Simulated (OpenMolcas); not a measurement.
**CN (SMILES [C]#N), step by step**

We compute a single-point energy (UHF/STO-3G), then a single-point energy (CASSCF(5,5)/STO-3G) of CN. 

The calculation is run with OpenMolcas 26.06.

2 further runs of the same task are left out: 1 that didn't finish, 1 set aside as unsound or not needed.

**What is known from experiment.**

**Q: What is the bond length?**
A: Reference works give 1.1718 Å for the gas-phase molecule in its ²Σ ground state [1, 2]. This is the equilibrium separation, derived from molecular spectroscopy [1].

**Q: Where does the C–N stretch lie?**
A: The compiled harmonic wavenumber of gaseous ¹²C¹⁴N is 2068.705 cm⁻¹ [1], the value to set beside a harmonic calculation. Anharmonicity lowers the observed fundamental by roughly 26 cm⁻¹. A gas-phase fundamental of 2046.16 cm⁻¹, quoted from earlier work [4], lies only 22.5 cm⁻¹ below the harmonic value and so appears about 4 cm⁻¹ too high. In solid argon, infrared spectra place the band at 2044.4 cm⁻¹ [3, 4], and that of ¹³CN at 2002.2 cm⁻¹ [4]. These are fundamentals of the trapped radical, which the matrix may shift slightly from the gas.

**Q: What is known of electronic excitation, ionisation and electron attachment?**
A: Laser-induced fluorescence in acetonitrile or methane/nitrogen plasmas excites the B ²Σ⁺ ← X ²Σ⁺ transition at 387 nm [7]; this is a pump wavelength, not a measured absorption maximum. The compiled first ionisation energy is 14 eV [11], a rounded value. For the electron affinity, reference works give 3.82 eV [5] and 3.862 eV [6]; the second agrees with the accepted value, while the first is older and slightly low.

**Q: How strong is the bond, and what is the enthalpy of formation?**
A: The compiled dissociation energy D₀ is 755.6 kJ/mol [10], roughly 10 kJ/mol above the value now accepted. Compiled enthalpies of formation of the gas are 423 ± 4 kJ/mol [8] and, at 0 K, 456 ± 12 kJ/mol [9]. Both are old values, lying on either side of the roughly 440 kJ/mol now accepted, and the difference between them is far too large to come from temperature. None of these three energies is suited to a fine test.

Sources

[1] a printed reference work, on spectroscopic constants of diatomic molecules
[2] a printed reference work, on bond properties of heteronuclear diatomic molecules
[3] "Cyanides, Isocyanides, and Hydrides of Zn, Cd and Hg from Metal Atom and HCN Reactions: Matrix Infrared Spectra and Electronic Structure Calculations" (2021, doi:10.1002/cphc.202100011)
[4] "(Noble Gas) n ‐NC+ Molecular Ions in Noble Gas Matrices: Matrix Infrared Spectra and Electronic Structure Calculations" (2021, doi:10.1002/chem.202103142)
[5] a printed reference work, on molecular dipole moments, polarizabilities and electron affinities
[6] a printed reference work, on electron affinities and ionization of atoms and molecules
[7] a printed reference work, on laser-induced fluorescence detection of plasma species
[8] a printed reference work, on thermochemical and electrochemical data tables
[9] a printed reference work, on standard thermodynamic properties of substances
[10] a printed reference work, on spatial-energy parameters and molecular dissociation energies
[11] a printed reference work, on molecular orbital description of homonuclear diatomic molecules

This is context; the session makes no direct comparison.

### Step 1. The molecule

CN has 2 atoms, charge 0, and is taken as a doublet. As SMILES, `[C]#N`. The C1–N2 distance was set to 2.030 Å, away from the relaxed value.

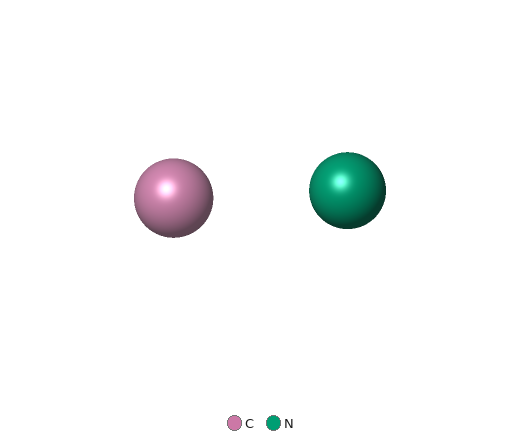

Viewed from a chosen angle; carbon pink, nitrogen teal.

### Step 2. A single-point energy at UHF/STO-3G (run 1)

Contents of step1.input:

```
* CN Hartree-Fock
>>> EXPORT MOLCAS_PRINT=2
&GATEWAY
BasLib=$CurrDir
Coord
2
bohr
C      2.34133098    -0.75776695     1.20562448
N     -0.93654827     0.30311207    -0.48225811
Basis=STO-3G
Group=NoSym
&SEWARD
&SCF
UHF
Spin=2
Scramble=0.25
PrOrbitals=1 1
```

The basis set STO-3G is read from a file made from the Basis Set Exchange's data (not shown).

Launch:

```
$ export MOLCAS_MEM=1860
$ pymolcas step1.input > step1.log
```

Log:

```text
--- Start Module: gateway ---
[...]
--- Stop Module: gateway /rc=_RC_ALL_IS_WELL_ ---
--- Start Module: seward ---
[...]
      Basis functions           10
--- Stop Module: seward /rc=_RC_ALL_IS_WELL_ ---
--- Start Module: scf ---
[...]
       Convergence after  80 Iterations
[...]
::    Total SCF energy                                -90.9152492845
[...]
      Total spin, S                                     1.2319898157
[...]
      Total electronic charge=   13.000000
      Total            charge=   -0.000000
[...]
      Dipole Moment (debye):
      Origin of the operator (angstrom)=    0.3049   -0.0987    0.1570
                   X= -6.9826E-01               Y=  2.2601E-01               Z= -3.5957E-01           Total=  8.1728E-01
      Quadrupole Moment (debye*angstrom):
[...]
--- Stop Module: scf /rc=_RC_ALL_IS_WELL_ ---
[...]
```

It took 1.8 s on 1 thread of Intel Xeon 6975P-C (Granite Rapids), shared host; peak memory 0.37 GiB.

### Step 3. A single-point energy at CASSCF(5,5)/STO-3G (run 2)

Contents of step2.inp:

```
&gateway
 baslib=$CurrDir
 coord
 2
 bohr
 C      2.34133098    -0.75776695     1.20562448
 N     -0.93654827     0.30311207    -0.48225811
 basis=STO-3G
 group=NoSym

&seward

&rasscf
 fileorb=$CurrDir/step1.UnaOrb
 spin=2
 nactel=5 0 0
 inactive=4
 ras2=5
 orblisting=Nothing
```

The basis set STO-3G is read from a file made from the Basis Set Exchange's data (not shown).

Launch:

```
$ export MOLCAS_MEM=1860
$ pymolcas step2.inp > step2.log
```

Log:

```text
--- Start Module: gateway ---

                                              &GATEWAY

                       available to each process: 1.9 GB of memory, 1 thread

 Basis Set     1 Label: C.STO-3G
 Basis set is read from library:.
 basistype.tbl is not found

 Basis Set     2 Label: N.STO-3G
 Basis set is read from library:.
 basistype.tbl is not found

++    Symmetry information:
      ---------------------

                    Character Table for C1

                             E
                    a        1  x, y, xy, Rz, z, xz, Ry, yz, Rx, I
--

++    Basis set information:
      ----------------------

      Basis set label: C.STO-3G.........

      Electronic valence basis set:
      ------------------
      Associated Effective Charge   6.000000 au
      Associated Actual Charge      6.000000 au
      Nuclear Model: Point charge

      Shell  nPrim  nBasis  Cartesian Spherical Contaminant
         s       6       2        X
         p       3       1        X

      Basis set label: N.STO-3G.........

      Electronic valence basis set:
      ------------------
      Associated Effective Charge   7.000000 au
      Associated Actual Charge      7.000000 au
      Nuclear Model: Point charge

      Shell  nPrim  nBasis  Cartesian Spherical Contaminant
         s       6       2        X
         p       3       1        X
--

++    Molecular structure info:
      -------------------------

                    ************************************************
                    **** Cartesian Coordinates / bohr, angstrom ****
                    ************************************************

[... 54 lines left out ...]
      Nuclear repulsion energy =   10.94741418
[... 59 lines left out ...]
      Title:UHF natural orbitals
[... 7 lines left out ...]
                                         RASSCF iterations: Energy and convergence statistics
[... 9 lines left out ...]
      No convergence after200 iterations
[... 7 lines left out ...]
      Note: transformation to natural orbitals
[... 2 lines left out ...]
      printout of CI-coefficients larger than  0.05 for root  1
      energy=     -90.926191
      conf/sym  11111     Coeff  Weight
[... 6 lines left out ...]
      Natural orbitals and occupation numbers for root  1
[... 3 lines left out ...]
      *                                                    Final results                                                     *
[... 2 lines left out ...]
++    Final optimization conditions:
[... 3 lines left out ...]
      RASSCF energy for state  1                    -90.92619066
[... 9 lines left out ...]
      Final state energy(ies):
      ------------------------

::    RASSCF root number  1 Total energy:    -90.92619066
      Von Neumann Entropy (Root   1) =  2.20130

      Mulliken population analysis for root number:  1
      -----------------------------------------------

++    Molecular charges:
      ------------------

      Mulliken charges per centre
      ---------------------------

                C1      N2
      Total    5.9712  7.0288

      N-E      0.0288 -0.0288

      Total electronic charge=   13.000000

      Total            charge=   -0.000000
--

      Expectation values of various properties for root number:  1
      -----------------------------------------------------------

++    Molecular properties:
      ---------------------

      Charge (e):
                      =   -0.0000
      Dipole Moment (debye):
      Origin of the operator (angstrom)=    0.3049   -0.0987    0.1570
                   X=  6.5873E-02               Y= -2.0336E-01               Z= -2.6248E-01           Total=  3.3851E-01
      Quadrupole Moment (debye*angstrom):
      Origin of the operator (angstrom)=    0.3049   -0.0987    0.1570
                  XX= -9.9189E+00              XY= -3.8959E-01              XZ= -7.6678E-01              YY= -9.2783E+00
                  YZ=  4.2882E-01              ZZ= -9.8901E+00
      In traceless form (debye*angstrom)
                  XX= -3.3471E-01              XY= -5.8438E-01              XZ= -1.1502E+00              YY=  6.2620E-01
                  YZ=  6.4323E-01              ZZ= -2.9149E-01
--

      Mulliken spin population analysis for root number:  1
      ---------------------------------------------------

++    Molecular charges:
      ------------------

      Mulliken spin population per centre
      ---------------------------

                C1      N2
      Total   -0.5700  1.5700

      Total electronic spin=    1.000000
--

      Average orbitals are written to the RASORB file
      Natural orbitals for root   1 are written to the RASORB.1 file
      Spin density orbitals for root   1 are written to the SPDORB.1 file

--- Stop Module: rasscf /rc=_RC_NOT_CONVERGED_ ---
--- Module rasscf spent 2 seconds ---

.#######################.
.# Convergence problem #.
.#######################.

    Timing: Wall=3.24 User=2.62 System=0.58
```

Run time: 3.6 s. Hardware: 1 thread of Intel Xeon 6975P-C (Granite Rapids), shared host; peak memory 0.37 GiB.

The run stopped without converging.

### Step 4. Outcome

| quantity | value |
| --- | --- |
| run 1, UHF/STO-3G: total energy | -90.91525 Eh |
| run 1, UHF/STO-3G: dipole moment | 0.82 D |
| run 1, UHF/STO-3G: HOMO energy (highest over α and β) | -8.52 eV |
| run 1, UHF/STO-3G: LUMO energy (lowest over α and β) | 5.04 eV |
| run 1, UHF/STO-3G: ⟨S²⟩ | 2.750 |
| run 2, CASSCF(5,5)/STO-3G | no result (not converged) |

**Reading.** ⟨S²⟩ (run 1, UHF/STO-3G) is 2.75 where a pure doublet has 0.75: the reference is spin-contaminated. 1 of the 2 runs did not end normally.
